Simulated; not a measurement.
# Eu2O3 (P-3m1): energies of magnetic orders

Which of a few magnetic orders of Eu2O3 (P-3m1) is lowest at one geometry?

Method: DFT PBE+U (U_eff = 6 eV on Eu 4f), scalar-relativistic, plane waves, PAW.

**What is known from experiment.**

Measured properties of europium(III) oxide, Eu₂O₃

The trigonal A form (P-3m1) of Eu₂O₃ is stable only at very high temperature or under pressure, so the values below probably belong to the cubic C form or the monoclinic B form.

Thermochemistry gives a standard enthalpy of formation at 298 K. Compiled values are −1651.4 kJ/mol [2, 3] and −1641.4 kJ/mol [1]. The latter is doubtful, being less negative than the usual values for both the monoclinic and the cubic form.

A compiled lattice constant, a = 10.87 Å, is given for Eu₂O₃ as a buffer-layer material [9]. It is that of the cubic C form and cannot be used for the trigonal cell.

EXAFS at the Eu L₃ edge, on an Eu₂O₃ standard, gives local distances: 2.36 Å for first-shell Eu–O, 3.69 Å for Eu–Eu and 4.27 Å for second-shell Eu–O [4].

XANES at the same edge identifies the valence. The Eu³⁺ position, labelled with Eu₂O₃ as reference, is 6982.1 eV [7]; another study attributes absorption at about 6982 eV to the 2p₃/₂ → 5d transition of Eu³⁺ [8]. Both place Eu²⁺ at lower energy [7, 8]. An edge energy of 6976.9 eV is reported jointly for standards and geological materials [4], and so does not characterise the oxide in particular.

Photoemission gives core-level binding energies. Compiled values for Eu 3d₅/₂ are 1134.8 ± 0.3 eV, with C 1s set at 284.8 eV [6], and 1136.3 eV, used as a normalisation reference [5]. For Eu 4d the compiled value is 135.9 ± 0.3 eV on the same C 1s scale [6].

Magnetic susceptibility, fitted to a Curie–Weiss law between 180 and 673 K, gives a compiled effective moment of 3.62 μB per Eu [10]. This is not a zero-kelvin moment, since the free-ion ground level of Eu³⁺ has J = 0 and carries none.

Sources

[1] a printed reference work, on lanthanide oxides, hydroxides and halides chemistry
[2] a printed reference work, on standard thermodynamic data of inorganic substances
[3] a printed reference work, on standard thermochemical properties of inorganic substances
[4] "Enhancing Europium Adsorption Effect of Fe on Several Geological Materials by Applying XANES, EXAFS, and Wavelet Transform Techniques" (2024, doi:10.3390/toxics12100706)
[5] a printed reference work, on XPS core-level binding energies of heavy-element compounds
[6] a printed reference work, on XPS binding energies of rare earths and hafnium
[7] "Ca1−xLixAl1−xSi1+xN3:Eu2+ solid solutions as broadband, color-tunable and thermally robust red phosphors for superior color rendition white light-emitting diodes" (2016, doi:10.1038/lsa.2016.155)
[8] "Glass crystallization making red phosphor for high-power warm white lighting" (2021, doi:10.1038/s41377-021-00498-6)
[9] a printed reference work, on buffer layers and deposition of REBCO coated conductors
[10] a printed reference work, on magnetic susceptibilities of paramagnetic elements and compounds

The runs below aren't set against these values.

## 1. The system as given

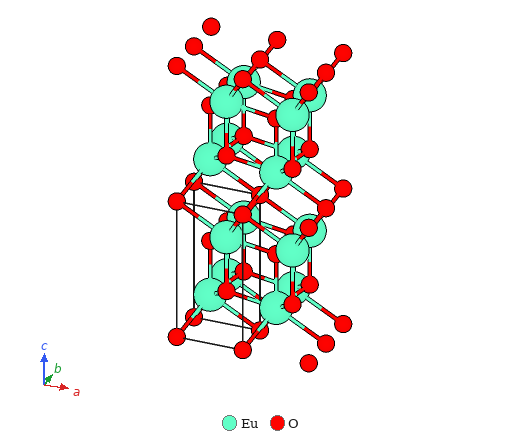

Start, viewed slightly off an axis; europium green, oxygen red. 2×2×2 cells are drawn. Atoms on the faces are drawn again on the opposite ones.

As a file:

```
Eu O
1.0
     3.77683    0.00000    0.00000
    -1.88842    3.27083    0.00000
     0.00000    0.00000    5.98160
Eu O
2 3
Direct
  0.66667 0.33333 0.75252
  0.33333 0.66667 0.24748
  0.00000 0.00000 0.00000
  0.66667 0.33333 0.35515
  0.33333 0.66667 0.64485
```

An earlier run at PBE+U (U_eff = 6 eV on Eu 4f) left this cell at 14.779 Å³/atom and -0.04 GPa (4×4×4 mesh).

## 2. Antiferromagnetic, in the cell as typed

input.yaml reads:

```yaml
crystal:
  lattice:
    - [3.7768340136, 0.0, 0.0]
    - [-1.8884170068, 3.2708342017, 0.0]
    - [0.0, 0.0, 5.9815989941]
  atoms:
    - { symbol: Eu, position: [0.6666666667, 0.3333333333, 0.752518843], spin: 6.0 }
    - { symbol: Eu, position: [0.3333333333, 0.6666666667, 0.247481157], spin: -6.0 }
    - { symbol: O, position: [0.0, 0.0, 0.0] }
    - { symbol: O, position: [0.6666666667, 0.3333333333, 0.3551499273] }
    - { symbol: O, position: [0.3333333333, 0.6666666667, 0.6448500727] }
basis:
  ecutwfc: 300
  ecutrho_ratio: 4
kpoints:
  mp_grid: { grid: [4, 4, 4] }
hamiltonian:
  xc: pbe
  hubbard: { sites: [{ species: Eu, l: f, u_eff: 6.0 }] }
scf:
  occupations: { method: gaussian, width: 0.05 }
output:
  forces: true
  stress: true
  eigenvalues: true
  populations: true
  hubbard: { sites: [{ species: Eu, l: f }] }
magnetization:
  spin_polarized: true
```

Started as:

```console
> dft run input.yaml --threads 2 --pin off --max-ram 5120MiB --backend cpu --events-out ev --progress --plain --runs-dir out
```

Output:

```text
Warning: basis.ecutwfc = 300 eV is below the records' recommended 420 eV, and the density's cutoff is lower with it unless basis.ecutrho_ratio is high enough to keep the records' density cutoff: compare with a run at a higher cutoff
Warning: basis.ecutrho_ratio = 4 (ecutrho = 1200 eV) is below the records' recommended 1680 eV
Warning: RAYON_NUM_THREADS=2 ignored (pool sized by the plan → 2); use --threads N
Eu: projections on atomic orbitals take those of the free atom [Kr 4d10] 4f7 5s2 5p6 5d0 6s2, of charge +0.00 (hamiltonian.pseudopotentials.projection_atoms); the dataset's partial waves leave at most 1.0e-3 of an orbital's norm unspanned inside its sphere
O: projections on atomic orbitals take those of the free atom [He] 2s2 2p4, of charge +0.00 (hamiltonian.pseudopotentials.projection_atoms); the dataset's partial waves leave at most 1.9e-8 of an orbital's norm unspanned inside its sphere
Engine: dft, x86_64-unknown-linux-gnu
Pseudopotentials: kind: paw
Pseudopotential: Eu, paw, valence charge 17, recommended cutoff 420 eV (normal), Eu.paw
Pseudopotential: O, paw, valence charge 6, recommended cutoff 420 eV (normal), O.paw
Functional definition: PBE
  parameter kappa = 0.804
  parameter beta = 0.06672455060314922
  exchange = pbe_x(kappa = kappa, mu = beta*pi^2/3)
  correlation = pbe_c(beta = beta)
Crystal: 5 atoms, lattice volume = 73.893 Å³
Basis set: ecut = 300 eV, 881 PW (Γ), exchange–correlation on 48×48×72 points (8 copies of the dense FFT grid, shifted against one another)
Bands: 43, of which v1, the nominal top of the filled ones, is band 26 counted from 1 (25 counted from 0)
Symmetry: 6 space group operations
Space group: P3m1 (ITA 156), of the structure as read, at distance tolerance 4.2e-5 Å
Magnetic group: BNS 164.87 (UNI 1317), of the structure as read, at distance tolerance 4.2e-5 Å
k-points: 13 of 64 (time reversal used)
Non-local potential: Eu, projectors of the file, l = 0: 3, l = 1: 2, l = 2: 2, l = 3: 3
Non-local potential: O, projectors of the file, l = 0: 2, l = 1: 2, l = 2: 1
PAW form: soft (Blöchl's): semilocal exchange-correlation on the pseudo side does not see the compensation charge
PAW one-centre angular grid: Eu, 590 points (default); XC on 64 Gauss nodes
PAW one-centre angular grid: O, 110 points (default); XC on 64 Gauss nodes
Initial density: superposition of atomic densities (chi_scale 0.1, normalization cell)
Starting magnetic order: antiferromagnet; an inversion exchanges its spin sublattices: spin-degenerate at every k-point
Initial wavefunctions: pseudopotential atomic-orbital guess
Functional: x = pbe(κ = 0.804, μ = 0.2195149727645171), c = pbe(β = 0.06672455060314922)
SCF iter   1: F=—  HF=-19244.324481 eV  |F-HF|=—  |Δ(HF+E_count)|=         —  Δρ=8.35e-2 (↑8.35e-2 ↓8.35e-2)  dr2=2.42e1  dr2_m=1.98e-1  M=0.000 μB ∫|m|=12.040 μB  β_m=0.30  ethr=3.10e-3  ⟨swp⟩=5.5  Hψ=4134  notcnv=0  defer=34
preconditioner: auto → Resta (q_TF=auto, 2.573 Å⁻¹)  ε∞=4.5  [insulator: Δε(μ)=5.602 eV  Ē_g=16.108 eV  σ=0.050 eV  W_gap=1.00  n_scr=22 (ndim 8)  ℏωp=29.9 eV  f_vac=0.000  D(μ)=0.00/eV (n_scr^D=0)  ε∞_Penn≈4.5]
spin=Collinear: Resta preconditioning applied to the charge; magnetization (m = ρ↑ − ρ↓) channel mixes plain (no charge-response kernel on spin).
SCF iter   2: F=—  HF=-19239.441109 eV  |F-HF|=—  |Δ(HF+E_count)|=    4.88e0  Δρ=3.57e-2 (↑3.57e-2 ↓3.57e-2)  dr2=4.93e0  dr2_m=7.40e-2  M=0.000 μB ∫|m|=12.081 μB  β_m=0.40  ethr=3.10e-3  ⟨swp⟩=2.8  Hψ=2392  notcnv=0
SCF iter   3: F=—  HF=-19238.544778 eV  |F-HF|=—  |Δ(HF+E_count)|=   8.96e-1  Δρ=1.82e-2 (↑1.82e-2 ↓1.82e-2)  dr2=5.23e-1  dr2_m=1.24e-2  M=0.000 μB ∫|m|=12.128 μB  β_m=0.67  ethr=3.10e-3  ⟨swp⟩=3.5  Hψ=2440  notcnv=0  defer=2
SCF iter   4: F=—  HF=-19238.493405 eV  |F-HF|=—  |Δ(HF+E_count)|=   5.14e-2  Δρ=6.64e-3 (↑6.64e-3 ↓6.64e-3)  dr2=1.49e-1  dr2_m=4.17e-4  M=0.000 μB ∫|m|=12.149 μB  β_m=0.57  ethr=1.01e-3  ⟨swp⟩=3.4  Hψ=2307  notcnv=0
SCF iter   5: F=—  HF=-19238.482821 eV  |F-HF|=—  |Δ(HF+E_count)|=   1.06e-2  Δρ=2.11e-3 (↑2.11e-3 ↓2.11e-3)  dr2=1.46e-2  dr2_m=4.19e-4  M=0.000 μB ∫|m|=12.169 μB  β_m=0.78  ethr=2.86e-4  ⟨swp⟩=2.1  Hψ=1752  notcnv=0
SCF iter   6: F=—  HF=-19238.503298 eV  |F-HF|=—  |Δ(HF+E_count)|=   2.05e-2  Δρ=1.97e-3 (↑1.97e-3 ↓1.97e-3)  dr2=1.31e-2  dr2_m=4.42e-5  M=0.000 μB ∫|m|=12.194 μB  β_m=0.75  ethr=2.80e-5  ⟨swp⟩=2.1  Hψ=2058  notcnv=0
SCF iter   7: F=—  HF=-19238.501924 eV  |F-HF|=—  |Δ(HF+E_count)|=   1.37e-3  Δρ=5.93e-4 (↑5.93e-4 ↓5.92e-4)  dr2=1.41e-3  dr2_m=1.09e-5  M=0.000 μB ∫|m|=12.192 μB  β_m=0.77  ethr=2.53e-5  ⟨swp⟩=2.0  Hψ=1521  notcnv=0
SCF iter   8: F=—  HF=-19238.504332 eV  |F-HF|=—  |Δ(HF+E_count)|=   2.41e-3  Δρ=3.03e-4 (↑3.02e-4 ↓3.03e-4)  dr2=2.20e-4  dr2_m=2.61e-5  M=0.000 μB ∫|m|=12.201 μB  β_m=0.89  ethr=2.71e-6  ⟨swp⟩=2.1  Hψ=1928  notcnv=0
SCF iter   9: F=—  HF=-19238.504918 eV  |F-HF|=—  |Δ(HF+E_count)|=   5.85e-4  Δρ=1.43e-4 (↑1.41e-4 ↓1.43e-4)  dr2=4.06e-5  dr2_m=5.35e-6  M=-0.000 μB ∫|m|=12.202 μB  β_m=0.83  ethr=4.23e-7  ⟨swp⟩=2.0  Hψ=1818  notcnv=0
Initial density: handed on by an earlier stage of this run
SCF iter   1: F=—  HF=-19238.749732 eV  |F-HF|=—  |Δ(HF+E_count)|=         —  Δρ=1.67e-2 (↑1.67e-2 ↓1.67e-2)  dr2=8.26e-2  dr2_m=9.90e-2  M=0.000 μB ∫|m|=12.305 μB  ethr=1.92e-6  ⟨swp⟩=8.1  Hψ=5911  notcnv=0  defer=204
iteration 1: the SCF starts in the orbital order of the open f shells that the search before it chose, by its bands or by converging an SCF in each of two, with that order's moments; no other order was found more than 0.2 meV higher (one found slightly lower counts as degenerate)
preconditioner: auto → Resta (q_TF=auto, 2.573 Å⁻¹)  ε∞=5.1  [insulator: Δε(μ)=4.144 eV  Ē_g=14.720 eV  σ=0.050 eV  W_gap=1.00  n_scr=22 (ndim 8)  ℏωp=29.9 eV  f_vac=0.032  D(μ)=0.00/eV (n_scr^D=0)  ε∞_Penn≈5.1]
spin=Collinear: Resta preconditioning applied to the charge; magnetization (m = ρ↑ − ρ↓) channel mixes plain (no charge-response kernel on spin).
SCF iter   2: F=—  HF=-19238.799468 eV  |F-HF|=—  |Δ(HF+E_count)|=   4.97e-2  Δρ=7.89e-3 (↑7.89e-3 ↓7.88e-3)  dr2=1.79e-1  dr2_m=3.72e-3  M=0.000 μB ∫|m|=12.257 μB  β_m=0.30  ethr=1.92e-6  ⟨swp⟩=3.2  Hψ=3542  notcnv=0
SCF iter   3: F=—  HF=-19238.758945 eV  |F-HF|=—  |Δ(HF+E_count)|=   4.05e-2  Δρ=1.72e-3 (↑1.72e-3 ↓1.72e-3)  dr2=1.17e-2  dr2_m=1.82e-4  M=0.000 μB ∫|m|=12.282 μB  β_m=0.34  ethr=1.92e-6  ⟨swp⟩=3.5  Hψ=2710  notcnv=0  defer=176
SCF iter   4: F=—  HF=-19238.756365 eV  |F-HF|=—  |Δ(HF+E_count)|=   2.58e-3  Δρ=6.22e-4 (↑6.22e-4 ↓6.22e-4)  dr2=1.02e-3  dr2_m=3.84e-5  M=0.000 μB ∫|m|=12.292 μB  β_m=0.62  ethr=1.92e-6  ⟨swp⟩=2.3  Hψ=1974  notcnv=0  defer=252
SCF iter   5: F=—  HF=-19238.756142 eV  |F-HF|=—  |Δ(HF+E_count)|=   2.23e-4  Δρ=2.28e-4 (↑2.27e-4 ↓2.28e-4)  dr2=8.69e-5  dr2_m=3.60e-6  M=0.000 μB ∫|m|=12.297 μB  β_m=0.65  ethr=1.92e-6  ⟨swp⟩=2.6  Hψ=1406  notcnv=0  defer=252
SCF iter   6: F=—  HF=-19238.756164 eV  |F-HF|=—  |Δ(HF+E_count)|=   2.21e-5  Δρ=1.40e-4 (↑1.40e-4 ↓1.40e-4)  dr2=3.98e-5  dr2_m=3.22e-6  M=0.000 μB ∫|m|=12.299 μB  β_m=0.71  ethr=1.67e-7  ⟨swp⟩=2.0  Hψ=1520  notcnv=0  defer=252
SCF iter   7: F=—  HF=-19238.756168 eV  |F-HF|=—  |Δ(HF+E_count)|=   3.54e-6  Δρ=6.34e-5 (↑6.33e-5 ↓6.34e-5)  dr2=7.78e-6  dr2_m=4.52e-7  M=0.000 μB ∫|m|=12.299 μB  β_m=0.67  ethr=7.66e-8  ⟨swp⟩=2.0  Hψ=1246  notcnv=0  defer=252
SCF iter   8: F=—  HF=-19238.756168 eV  |F-HF|=—  |Δ(HF+E_count)|=   4.11e-8  Δρ=2.08e-5 (↑2.05e-5 ↓2.08e-5)  dr2=5.03e-7  dr2_m=1.52e-7  M=0.000 μB ∫|m|=12.299 μB  β_m=0.83  ethr=1.50e-8  ⟨swp⟩=2.2  Hψ=1304  notcnv=0  defer=252
SCF iter   9: F=—  HF=-19238.756171 eV  |F-HF|=—  |Δ(HF+E_count)|=   2.99e-6  Δρ=1.96e-5 (↑1.94e-5 ↓1.96e-5)  dr2=7.25e-7  dr2_m=7.25e-8  M=0.000 μB ∫|m|=12.299 μB  β_m=0.92  ethr=1.92e-10  ⟨swp⟩=10.8  Hψ=6564  notcnv=0
SCF iter  10: F=—  HF=-19238.756172 eV  |F-HF|=—  |Δ(HF+E_count)|=   1.17e-6  Δρ=5.93e-6 (↑5.93e-6 ↓5.81e-6)  dr2=4.78e-8  dr2_m=9.16e-9  M=0.000 μB ∫|m|=12.299 μB  β_m=0.96  ethr=1.92e-10  ⟨swp⟩=4.8  Hψ=5198  notcnv=0
SCF iter  11: F=-19238.756172 eV  HF=-19238.756172 eV  |F-HF|=5.84e-9  |Δ(HF+E_count)|=   1.92e-7  Δρ=2.27e-6 (↑1.89e-6 ↓2.27e-6)  dr2=1.83e-8  dr2_m=6.14e-10  M=0.000 μB ∫|m|=12.299 μB  ethr=9.19e-11  ⟨swp⟩=5.9  Hψ=4200  notcnv=0
SCF 1 converged in 11 iterations: F = -19238.756172 eV  dr2 = 1.83e-8
SCF converged after 20 iterations (9 of them in the search for the orbital order of the open f shells)
Magnetization: 0.0000 μB (26.0000 up, 26.0000 down)
Absolute magnetization: 12.3001 μB (∫|ρ↑−ρ↓|, with the PAW one-centre terms)
Spin contamination: 6.0508 ħ² per cell (⟨S²⟩ above its minimum at these occupations)
Per-site moments (μB) at R_I (Å): [(5.878557778578192, 0.9378912554023552), (-5.8785543758429215, 0.9378912554023552), (-8.010712924539763e-7, 1.0871711959783728), (0.0335110876677321, 0.9378912554023552), (-0.033512317859960394, 0.9378912554023552)]
Free energy (F): -19238.756172 eV
Harris-Foulkes:  -19238.756172 eV  (|F-HF|=5.84e-9)
Internal energy: -19238.756172 eV  (E = F + TS)
E sigma→0 (E₀):  -19238.756172 eV
Fermi energy:    11.896908 eV
--- Per-component energies (eV) ---
  E_band       = 26.304146
  E_kinetic    = 1276.728746
  E_local      = -4185.024647  (includes V_loc(G=0)·N_el)
  E_nonlocal   = 995.224529
  E_hartree    = 1593.420712
  E_xc         = -601.669321
  E_vxc        = -721.165021  (∫ρ·V_xc dr)
  E_hubbard    = 0.989528  (on-site DFT+U / exact-exchange correction)
  E_vhub       = -34.701464  (the Hubbard potential's part of the band-sum identity)
  E_paw        = -13202.424083  (= ΣΔE_a)
  E_vpaw       = -491.630712  (= ΣTr[D̂ρ^β])
  E_aug_tail   = 0.028024  (compensation charges beyond the density's cutoff)
  E_ewald      = -5116.029659
  E_smearing   = -0.000000  (= −TS)
  E_closure    = 0.000000  (closes the sum)
  Σ components = -19238.756172   (vs F -19238.756172, Δ=0.00e0)
--- Forces (eV/Å), atoms counted from 1 ---
  atom   1  Eu     0.00000000     0.00000000    -0.00569135
  atom   2  Eu     0.00000000    -0.00000000     0.00569513
  atom   3  O      0.00000000    -0.00000000    -0.00000668
  atom   4  O      0.00000000     0.00000000    -0.00075244
  atom   5  O      0.00000000    -0.00000000     0.00076378
  max |Σ_I F_I| component: 8.44e-6 eV/Å
--- Stress (GPa, compression-positive) ---
       -0.056713       0.000000       0.000000
        0.000000      -0.056713       0.000000
       -0.000000       0.000000      -0.044607
  P = ⅓ Tr σ = -0.0527 GPa (-0.527 kbar)
--- Band table (eV; the first three rows and the last of 26) ---
  k-point 0 ↑: bands = ["-29.6208", "-26.9360", "-8.6591", "-7.8374", "-7.8374", "-6.4690", "-5.8593", "-5.8593", "-5.0054", "-4.8038", "-3.2550", "6.4725", "6.4725", "6.5112", "6.7273", "6.7303", "6.7303", "8.5913", "8.6055", "8.6055", "8.7087", "8.7087", "9.0532", "10.7831", "10.7831", "11.1648", "12.6290", "15.5182", "16.0652", "16.1619", "16.1619", "16.6845", "17.2471", "17.2546", "17.2546", "17.3875", "17.3875", "17.4733", "18.2881", "18.8002", "18.8002", "20.6254", "20.6254"]
  k-point 1 ↑: bands = ["-29.6210", "-26.9365", "-8.5963", "-7.8366", "-7.8366", "-6.7302", "-5.8605", "-5.8605", "-4.9017", "-4.5429", "-3.4050", "6.4746", "6.4746", "6.5059", "6.7279", "6.7279", "6.7314", "8.2318", "8.2989", "8.2989", "9.0274", "9.0274", "9.4782", "10.7245", "10.7812", "10.7812", "12.6385", "16.1112", "16.1436", "16.3483", "16.3483", "16.7651", "17.2430", "17.2643", "17.2643", "17.3907", "17.3907", "17.4604", "18.4995", "18.5097", "18.5097", "20.4468", "20.4468"]
  k-point 2 ↑: bands = ["-29.6206", "-26.9366", "-8.5235", "-7.8358", "-7.8358", "-6.9530", "-5.8615", "-5.8615", "-4.8767", "-4.1181", "-3.6859", "6.4862", "6.4862", "6.5056", "6.7319", "6.7323", "6.7323", "8.0308", "8.1546", "8.1546", "9.1854", "9.1854", "9.9549", "10.1394", "10.7839", "10.7839", "12.6453", "16.1544", "16.5560", "16.5560", "16.7878", "17.0162", "17.2428", "17.2880", "17.2880", "17.4331", "17.4331", "17.4806", "18.1810", "18.1810", "18.3584", "20.2978", "20.2978"]
  k-point 12 ↓: bands = ["-29.5806", "-26.8822", "-8.9717", "-8.4568", "-8.1533", "-7.2195", "-6.3748", "-6.1940", "-4.1001", "-3.5472", "-3.1002", "6.3264", "6.4113", "6.5024", "6.8197", "6.8414", "6.8838", "8.2057", "8.4103", "8.9294", "9.1231", "9.6161", "10.1756", "10.4413", "10.5063", "10.8686", "12.6851", "16.0712", "16.1673", "16.7494", "17.1521", "17.1891", "17.2542", "17.2854", "17.3497", "17.4339", "17.8398", "17.9582", "18.2192", "19.6413", "19.8146", "20.1113", "20.3437"]
Occupation matrices written to <dir>
--- Löwdin populations: 5 sites ---
  site symbol       q [e]    m [muB]
     0     Eu     16.0945     6.0440
     1     Eu     16.0945    -6.0440
     2      O      6.6332    -0.0000
     3      O      6.5048     0.0342
     4      O      6.5047    -0.0342
  spilling = 0.003238 (of n_electrons = 52.000000)
--- Occupation matrices: 2 shells (run DFT+U table (all-electron-ortho-atomic); ε = 3.05e-3) ---
  Eu0 f_4F: site group C3v (3m)
  Eu0 f_4F up     Tr n = 6.0488  λ = 0.078 0.995 0.995 0.995 0.995 0.995 0.995  [z3 0.52 A1(1.00) | 6× xz2 0.17 E(0.67)]
  Eu0 f_4F dn     Tr n = 0.0646  λ = 0.006 0.007 0.007 0.008 0.008 0.008 0.021  [6× xz2 0.17 E(0.67) | y(3x2-y2) 0.53 A1(1.00)]
  Eu1 f_4F: site group C3v (3m)
  Eu1 f_4F up     Tr n = 0.0646  λ = 0.006 0.007 0.007 0.008 0.008 0.008 0.021  [6× xz2 0.17 E(0.67) | y(3x2-y2) 0.53 A1(1.00)]
  Eu1 f_4F dn     Tr n = 6.0488  λ = 0.078 0.995 0.995 0.995 0.995 0.995 0.995  [z3 0.52 A1(1.00) | 6× xz2 0.17 E(0.67)]
  Tr n, λ and their labels are of the run-group-symmetrised matrices; stabiliser: 12 of 24 elements of G0×{1,Θ} (closed), max defect 3.3e-6 at τ = 6.5e-4
```

It took 21 s on 2 threads of AMD EPYC 7R43 (Zen 3), shared host; peak memory 0.45 GiB.

Read off: volume 14.779 Å³/atom, pressure -0.05 GPa, mesh gap 1.46 eV, moments in the atoms' spheres Eu 5.88, -5.88 μB.

In this order, neighbours among magnetic atoms: 6 of 12 parallel, 2 of 8 parallel (shell by shell, nearest first).

(Part 1 of 4 ends here.)
